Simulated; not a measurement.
# C₂H₃F: geometry at several levels

Wanted for C₂H₃F: geometry at several levels.

Computed with an electronic-structure code (the levels named in each step, unless a step's input says otherwise).

**Measured values to compare with.**

From a printed reference work, monograph, for the gas of C2H3F: rotational constant 9118.03 MHz.

From NIST CCCBDB Release 22 (SRD 101), experimental dipoles, for the gas of C2H3F: dipole moment 1.43 D.

How close the calculation comes is told below.

### Step 1. Starting point

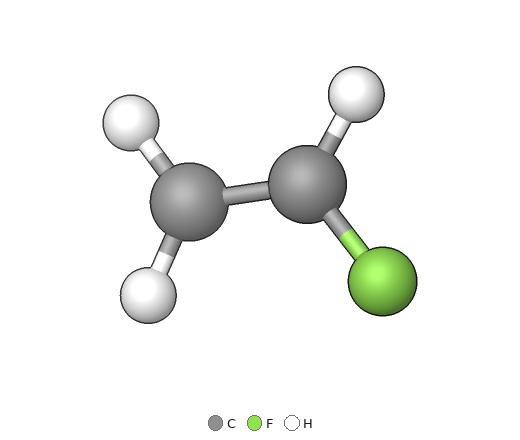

The starting structure, seen from a chosen angle (carbon grey, fluorine green, hydrogen white).

Structure file:

```xyz
6

C    -1.2568    0.2306   -0.0575
C     0.0378    0.4584   -0.0721
F     0.9343   -0.5252    0.0988
H    -1.6503   -0.7591    0.0925
H    -1.9553    1.0332   -0.1967
H     0.5207    1.4144   -0.2152
```

### Step 2. A rough first relaxation, PBE-D4/def2-SVP

This run stands in another session on the same molecule. It ended at:

```xyz
6

C    -1.2679    0.2237   -0.0567
C     0.0504    0.4477   -0.0701
F     0.9565   -0.5284    0.0998
H    -1.6707   -0.7880    0.0968
H    -1.9613    1.0632   -0.2014
H     0.5234    1.4343   -0.2184
```

### Step 3. Relaxation, PBE0-D4/def2-TZVPP

This run stands in another session on the same molecule. It ended at:

```xyz
6

C    -1.2580    0.2239   -0.0566
C     0.0385    0.4524   -0.0710
F     0.9379   -0.5210    0.0983
H    -1.6561   -0.7703    0.0942
H    -1.9401    1.0494   -0.1988
H     0.5082    1.4181   -0.2161
```

### Step 4. Relaxation, CCSD(T)/cc-pV(T+d)Z

input.yaml reads:

```yaml
crystal:
  periodic: [false, false, false]
  atoms:
    - { symbol: C, position_ang: [-1.25797781, 0.22392838, -0.05660428] }
    - { symbol: C, position_ang: [0.03848944, 0.4523675, -0.07101819] }
    - { symbol: F, position_ang: [0.93789639, -0.52102627, 0.09829828] }
    - { symbol: H, position_ang: [-1.65611107, -0.77029491, 0.09420586] }
    - { symbol: H, position_ang: [-1.94014276, 1.04941376, -0.19882457] }
    - { symbol: H, position_ang: [0.50821581, 1.41805154, -0.2161071] }
basis:
  gaussian: { orbitals: "cc-pV(T+d)Z.json" }
correlation:
  method: ccsd_t
relax:
  f_tol: 0.002
  max_steps: 40
```

The run is started by

```sh
dft run input.yaml --threads 4 --pin off --max-ram 10240MiB --backend cpu --events-out ev --progress --plain --runs-dir out
```

The program printed:

```text
Warning: RAYON_NUM_THREADS=4 ignored (pool sized by the plan → 4); use --threads N
The last accepted step is kept in <dir> (removed where the run ends without a failure and the disk answers)
Engine: dft, x86_64-unknown-linux-gnu
Functional definition: HF
  exchange = exact_x
  correlation = 0
898 factors; integrals over basis functions are off by at most 2.5e-4 eV
mean field evaluation 1: about -4813.3966 eV, gradient 2.7e1 eV
mean field evaluation 2: about -4813.3971 eV, gradient 2.7e1 eV
mean field evaluation 4: about -4815.1352 eV, gradient 2.9e0 eV
mean field evaluation 8: about -4815.1642 eV, gradient 6.4e-5 eV
mean field evaluation 16: about -4815.1636 eV, gradient 2.3e-1 eV
mean field -4815.16418259 eV, -176.9540198746 hartree, gradient 5.7e-6 eV, S^2 0.000000; 0 other end points of the search recorded, 0 dependent functions left out
3 core orbitals not correlated: weight in the atoms' cores, before any rotation towards them, 1.000 or more for the frozen orbitals, at most 0.000 for the correlated occupied ones
reference -4815.16418259 eV, -176.9540198746 hartree; 9, 9 occupied and 120, 120 virtual orbitals, 898 factors
second order -15.64737801 eV of doubles, -0.00000000 eV of singles
cycle   1  -15.72766285 eV  change   -8.0e-2 eV  update   8.1e-2
cycle   2  -16.08234697 eV  change   -3.5e-1 eV  update   2.6e-2
cycle   3  -16.17504179 eV  change   -9.3e-2 eV  update   1.4e-2
cycle   4  -16.16772481 eV  change    7.3e-3 eV  update   3.4e-3
cycle   5  -16.16674865 eV  change    9.8e-4 eV  update   1.3e-3
cycle   6  -16.16760158 eV  change   -8.5e-4 eV  update   2.9e-4
cycle   7  -16.16748502 eV  change    1.2e-4 eV  update   9.1e-5
cycle   8  -16.16745432 eV  change    3.1e-5 eV  update   2.7e-5
cycle   9  -16.16745892 eV  change   -4.6e-6 eV  update   1.2e-5
cycle  10  -16.16745980 eV  change   -8.8e-7 eV  update   4.9e-6
perturbative correction -0.61195234 eV, -0.0224888338 hartree
the calculation of the forces begins
relax step   1: F+E_penalty+E_count = -4831.94359473 eV  Δ(F+E_penalty+E_count) = +0.000e0 eV  max|allowed force component| = 7.723e-1 eV/Å  Δτ_max = 0.0000 Å  (54 SCF iters, accepted)
these checks for a lower state are left out or cut short: starts, cluster_reference, orbital_swaps, neighbouring_geometries, increment
898 factors; integrals over basis functions are off by at most 2.6e-4 eV
mean field -4815.15096445 eV, -176.9535341171 hartree, gradient 1.6e-6 eV, S^2 0.000000; 0 other end points of the search recorded, 0 dependent functions left out
3 core orbitals not correlated: weight in the atoms' cores, before any rotation towards them, 1.000 or more for the frozen orbitals, at most 0.000 for the correlated occupied ones
reference -4815.15096445 eV, -176.9535341171 hartree; 9, 9 occupied and 120, 120 virtual orbitals, 898 factors
second order -15.66306561 eV of doubles, -0.00000000 eV of singles
cycle   1  -15.73801879 eV  change   -7.5e-2 eV  update   8.2e-2
cycle   2  -16.09541182 eV  change   -3.6e-1 eV  update   2.6e-2
cycle   3  -16.18942892 eV  change   -9.4e-2 eV  update   1.4e-2
cycle   4  -16.18211328 eV  change    7.3e-3 eV  update   3.4e-3
cycle   5  -16.18110380 eV  change    1.0e-3 eV  update   1.3e-3
cycle   6  -16.18198353 eV  change   -8.8e-4 eV  update   3.0e-4
cycle   7  -16.18186637 eV  change    1.2e-4 eV  update   9.2e-5
cycle   8  -16.18183513 eV  change    3.1e-5 eV  update   2.7e-5
cycle   9  -16.18183960 eV  change   -4.5e-6 eV  update   1.1e-5
cycle  10  -16.18184052 eV  change   -9.2e-7 eV  update   4.8e-6
perturbative correction -0.61606704 eV, -0.0226400461 hartree
the calculation of the forces begins
relax step   2: F+E_penalty+E_count = -4831.94887201 eV  Δ(F+E_penalty+E_count) = -5.277e-3 eV  max|allowed force component| = 1.904e-1 eV/Å  Δτ_max = 0.0065 Å  (34 SCF iters, accepted)
these checks for a lower state are left out or cut short: starts, cluster_reference, orbital_swaps, neighbouring_geometries, increment
898 factors; integrals over basis functions are off by at most 2.6e-4 eV
mean field evaluation 32: about -4815.1446 eV, gradient 3.6e-2 eV
mean field -4815.14460520 eV, -176.9533004190 hartree, gradient 1.3e-6 eV, S^2 0.000000; 0 other end points of the search recorded, 0 dependent functions left out
3 core orbitals not correlated: weight in the atoms' cores, before any rotation towards them, 1.000 or more for the frozen orbitals, at most 0.000 for the correlated occupied ones
reference -4815.14460520 eV, -176.9533004190 hartree; 9, 9 occupied and 120, 120 virtual orbitals, 898 factors
second order -15.66901457 eV of doubles, -0.00000000 eV of singles
cycle   1  -15.74189835 eV  change   -7.3e-2 eV  update   8.2e-2
cycle   2  -16.10028262 eV  change   -3.6e-1 eV  update   2.7e-2
cycle   3  -16.19479842 eV  change   -9.5e-2 eV  update   1.4e-2
cycle   4  -16.18748181 eV  change    7.3e-3 eV  update   3.5e-3
cycle   5  -16.18646296 eV  change    1.0e-3 eV  update   1.3e-3
cycle   6  -16.18735320 eV  change   -8.9e-4 eV  update   3.0e-4
cycle   7  -16.18723627 eV  change    1.2e-4 eV  update   9.3e-5
cycle   8  -16.18720468 eV  change    3.2e-5 eV  update   2.7e-5
cycle   9  -16.18720909 eV  change   -4.4e-6 eV  update   1.1e-5
perturbative correction -0.61752625 eV, -0.0226936710 hartree
the calculation of the forces begins
relax step   3: F+E_penalty+E_count = -4831.94934053 eV  Δ(F+E_penalty+E_count) = -4.685e-4 eV  max|allowed force component| = 1.981e-2 eV/Å  Δτ_max = 0.0025 Å  (34 SCF iters, accepted)
these checks for a lower state are left out or cut short: starts, cluster_reference, orbital_swaps, neighbouring_geometries, increment
898 factors; integrals over basis functions are off by at most 2.6e-4 eV
mean field -4815.14422097 eV, -176.9532862988 hartree, gradient 1.4e-6 eV, S^2 0.000000; 0 other end points of the search recorded, 0 dependent functions left out
3 core orbitals not correlated: weight in the atoms' cores, before any rotation towards them, 1.000 or more for the frozen orbitals, at most 0.000 for the correlated occupied ones
reference -4815.14422097 eV, -176.9532862988 hartree; 9, 9 occupied and 120, 120 virtual orbitals, 898 factors
second order -15.66942437 eV of doubles, -0.00000000 eV of singles
cycle   1  -15.74213595 eV  change   -7.3e-2 eV  update   8.2e-2
cycle   2  -16.10057500 eV  change   -3.6e-1 eV  update   2.7e-2
cycle   3  -16.19511916 eV  change   -9.5e-2 eV  update   1.4e-2
cycle   4  -16.18780299 eV  change    7.3e-3 eV  update   3.5e-3
cycle   5  -16.18678379 eV  change    1.0e-3 eV  update   1.3e-3
cycle   6  -16.18767506 eV  change   -8.9e-4 eV  update   3.0e-4
cycle   7  -16.18755762 eV  change    1.2e-4 eV  update   9.3e-5
cycle   8  -16.18752591 eV  change    3.2e-5 eV  update   2.7e-5
cycle   9  -16.18753034 eV  change   -4.4e-6 eV  update   1.2e-5
cycle  10  -16.18753154 eV  change   -1.2e-6 eV  update   4.9e-6
perturbative correction -0.61760302 eV, -0.0226964922 hartree
the calculation of the forces begins
relax step   4: F+E_penalty+E_count = -4831.94935553 eV  Δ(F+E_penalty+E_count) = -1.499e-5 eV  max|allowed force component| = 8.703e-3 eV/Å  Δτ_max = 0.0014 Å  (36 SCF iters, accepted)
these checks for a lower state are left out or cut short: starts, cluster_reference, orbital_swaps, neighbouring_geometries, increment
898 factors; integrals over basis functions are off by at most 2.6e-4 eV
mean field -4815.14436088 eV, -176.9532914402 hartree, gradient 3.8e-6 eV, S^2 0.000000; 0 other end points of the search recorded, 0 dependent functions left out
3 core orbitals not correlated: weight in the atoms' cores, before any rotation towards them, 1.000 or more for the frozen orbitals, at most 0.000 for the correlated occupied ones
reference -4815.14436088 eV, -176.9532914402 hartree; 9, 9 occupied and 120, 120 virtual orbitals, 898 factors
second order -15.66932275 eV of doubles, -0.00000000 eV of singles
cycle   1  -15.74206940 eV  change   -7.3e-2 eV  update   8.2e-2
cycle   2  -16.10048307 eV  change   -3.6e-1 eV  update   2.7e-2
cycle   3  -16.19501571 eV  change   -9.5e-2 eV  update   1.4e-2
cycle   4  -16.18769878 eV  change    7.3e-3 eV  update   3.5e-3
cycle   5  -16.18668057 eV  change    1.0e-3 eV  update   1.3e-3
cycle   6  -16.18757116 eV  change   -8.9e-4 eV  update   3.0e-4
cycle   7  -16.18745373 eV  change    1.2e-4 eV  update   9.3e-5
cycle   8  -16.18742207 eV  change    3.2e-5 eV  update   2.7e-5
cycle   9  -16.18742658 eV  change   -4.5e-6 eV  update   1.2e-5
cycle  10  -16.18742738 eV  change   -8.0e-7 eV  update   4.9e-6
perturbative correction -0.61757153 eV, -0.0226953350 hartree
the calculation of the forces begins
relax step   5: F+E_penalty+E_count = -4831.94935979 eV  Δ(F+E_penalty+E_count) = -4.259e-6 eV  max|allowed force component| = 1.466e-3 eV/Å  Δτ_max = 0.0006 Å  (23 SCF iters, accepted)
898 factors; integrals over basis functions are off by at most 2.6e-4 eV
mean field evaluation 64: about -4815.1444 eV, gradient 5.7e-3 eV
mean field -4815.14436088 eV, -176.9532914402 hartree, gradient 3.8e-6 eV, S^2 0.000000; 1 other end points of the search recorded, 0 dependent functions left out
3 core orbitals not correlated: weight in the atoms' cores, before any rotation towards them, 1.000 or more for the frozen orbitals, at most 0.000 for the correlated occupied ones
reference -4815.14436088 eV, -176.9532914402 hartree; 9, 9 occupied and 120, 120 virtual orbitals, 898 factors
second order -15.66932275 eV of doubles, -0.00000000 eV of singles
cycle   1  -15.74206940 eV  change   -7.3e-2 eV  update   8.2e-2
cycle   2  -16.10048307 eV  change   -3.6e-1 eV  update   2.7e-2
cycle   3  -16.19501571 eV  change   -9.5e-2 eV  update   1.4e-2
cycle   4  -16.18769879 eV  change    7.3e-3 eV  update   3.5e-3
cycle   5  -16.18668057 eV  change    1.0e-3 eV  update   1.3e-3
cycle   6  -16.18757117 eV  change   -8.9e-4 eV  update   3.0e-4
cycle   7  -16.18745373 eV  change    1.2e-4 eV  update   9.3e-5
cycle   8  -16.18742208 eV  change    3.2e-5 eV  update   2.7e-5
cycle   9  -16.18742664 eV  change   -4.6e-6 eV  update   1.1e-5
cycle  10  -16.18742743 eV  change   -7.9e-7 eV  update   4.9e-6
perturbative correction -0.61757154 eV, -0.0226953353 hartree
the calculation of the forces begins
Total energy: -4831.94935984 eV, -177.5708637612 hartree
Atom 0 at    -1.264505     0.223984    -0.056726 Å, force     0.000759    -0.000621     0.000128 eV/Å
Atom 1 at     0.043589     0.455236    -0.071390 Å, force     0.000920     0.000414     0.000043 eV/Å
Atom 2 at     0.943925    -0.526605     0.099297 Å, force    -0.001181    -0.000507    -0.000036 eV/Å
Atom 3 at    -1.657504    -0.771394     0.094345 Å, force    -0.001022     0.000481    -0.000043 eV/Å
Atom 4 at    -1.944551     1.050507    -0.199056 Å, force     0.000202    -0.001233     0.000107 eV/Å
Atom 5 at     0.509417     1.420712    -0.216520 Å, force     0.000323     0.001466    -0.000200 eV/Å
Dipole moment:    -0.174484     0.221776    -0.038066 e Å
```

Run time: 4.3 min. Hardware: 4 threads of Intel Xeon Platinum 8259CL at 2.50GHz (Skylake/Cascade Lake), shared host; peak memory 1.4 GiB.

Relaxation path:

```csv
step,E - E(step 1) (eV),largest force component (eV/Å)
1,0.0000,0.7723
2,-0.0053,0.1904
3,-0.0057,0.0198
4,-0.0058,0.0087
5,-0.0058,0.0015
```

Step 1 is the start.

Before: Bond lengths: C1–C2 1.317 Å, C2–F3 1.336 Å, C1–H4 1.082 Å, C1–H5 1.080 Å, C2–H6 1.084 Å. Angles: C1–C2–F3 122.4°, C1–C2–H6 125.7°, F3–C2–H6 112.0°, C2–C1–H4 121.6°, C2–C1–H5 119.2°, H4–C1–H5 119.2°.

After: Bond lengths: C1–C2 1.328 Å, C2–F3 1.343 Å, C1–H4 1.081 Å, C1–H5 1.080 Å, C2–H6 1.082 Å. Angles: C1–C2–F3 122.1°, C1–C2–H6 125.5°, F3–C2–H6 112.4°, C2–C1–H4 121.3°, C2–C1–H5 119.0°, H4–C1–H5 119.6°.

### Step 5. The levels compared

| level | C1–C2 (Å) | C2–F3 (Å) | rotational constants (MHz) | dipole (D) | CPU time |
| --- | --- | --- | --- | --- | --- |
| PBE0-D4/def2-TZVPP | 1.3165 | 1.3361 | 66084, 10703, 9211.3 | 1.33 | 33 s |
| CCSD(T)/cc-pV(T+d)Z | 1.3285 | 1.3430 | 65285, 10590, 9111.7 | 1.37 | 14 min |

Constants are for the commonest isotopes at the equilibrium geometry; times are CPU times of the relaxations.

### Step 6. What came out

| quantity | value |
| --- | --- |
| C1–C2 at CCSD(T)/cc-pV(T+d)Z | 1.328 Å |
| C2–F3 at CCSD(T)/cc-pV(T+d)Z | 1.343 Å |

What this shows: The C–C distance spreads over 0.012 Å, from PBE0-D4/def2-TZVPP (shortest) to CCSD(T)/cc-pV(T+d)Z. The geometry at CCSD(T)/cc-pV(T+d)Z gives a rotational constant C of 9111.7 MHz for the commonest isotopes; measured is 9118.03 MHz (a printed reference work, monograph), a miss of -0.1 %. Ground-state constants hold zero-point motion. The misses by level: PBE0-D4/def2-TZVPP +1.0 % (33 s); CCSD(T)/cc-pV(T+d)Z -0.1 % (14 min). Against the measured dipole moment of C2H3F, 1.43 D (NIST CCCBDB Release 22 (SRD 101), experimental dipoles), the calculated 1.37 D is off by -4.4 %. That is CCSD(T)/cc-pV(T+d)Z.
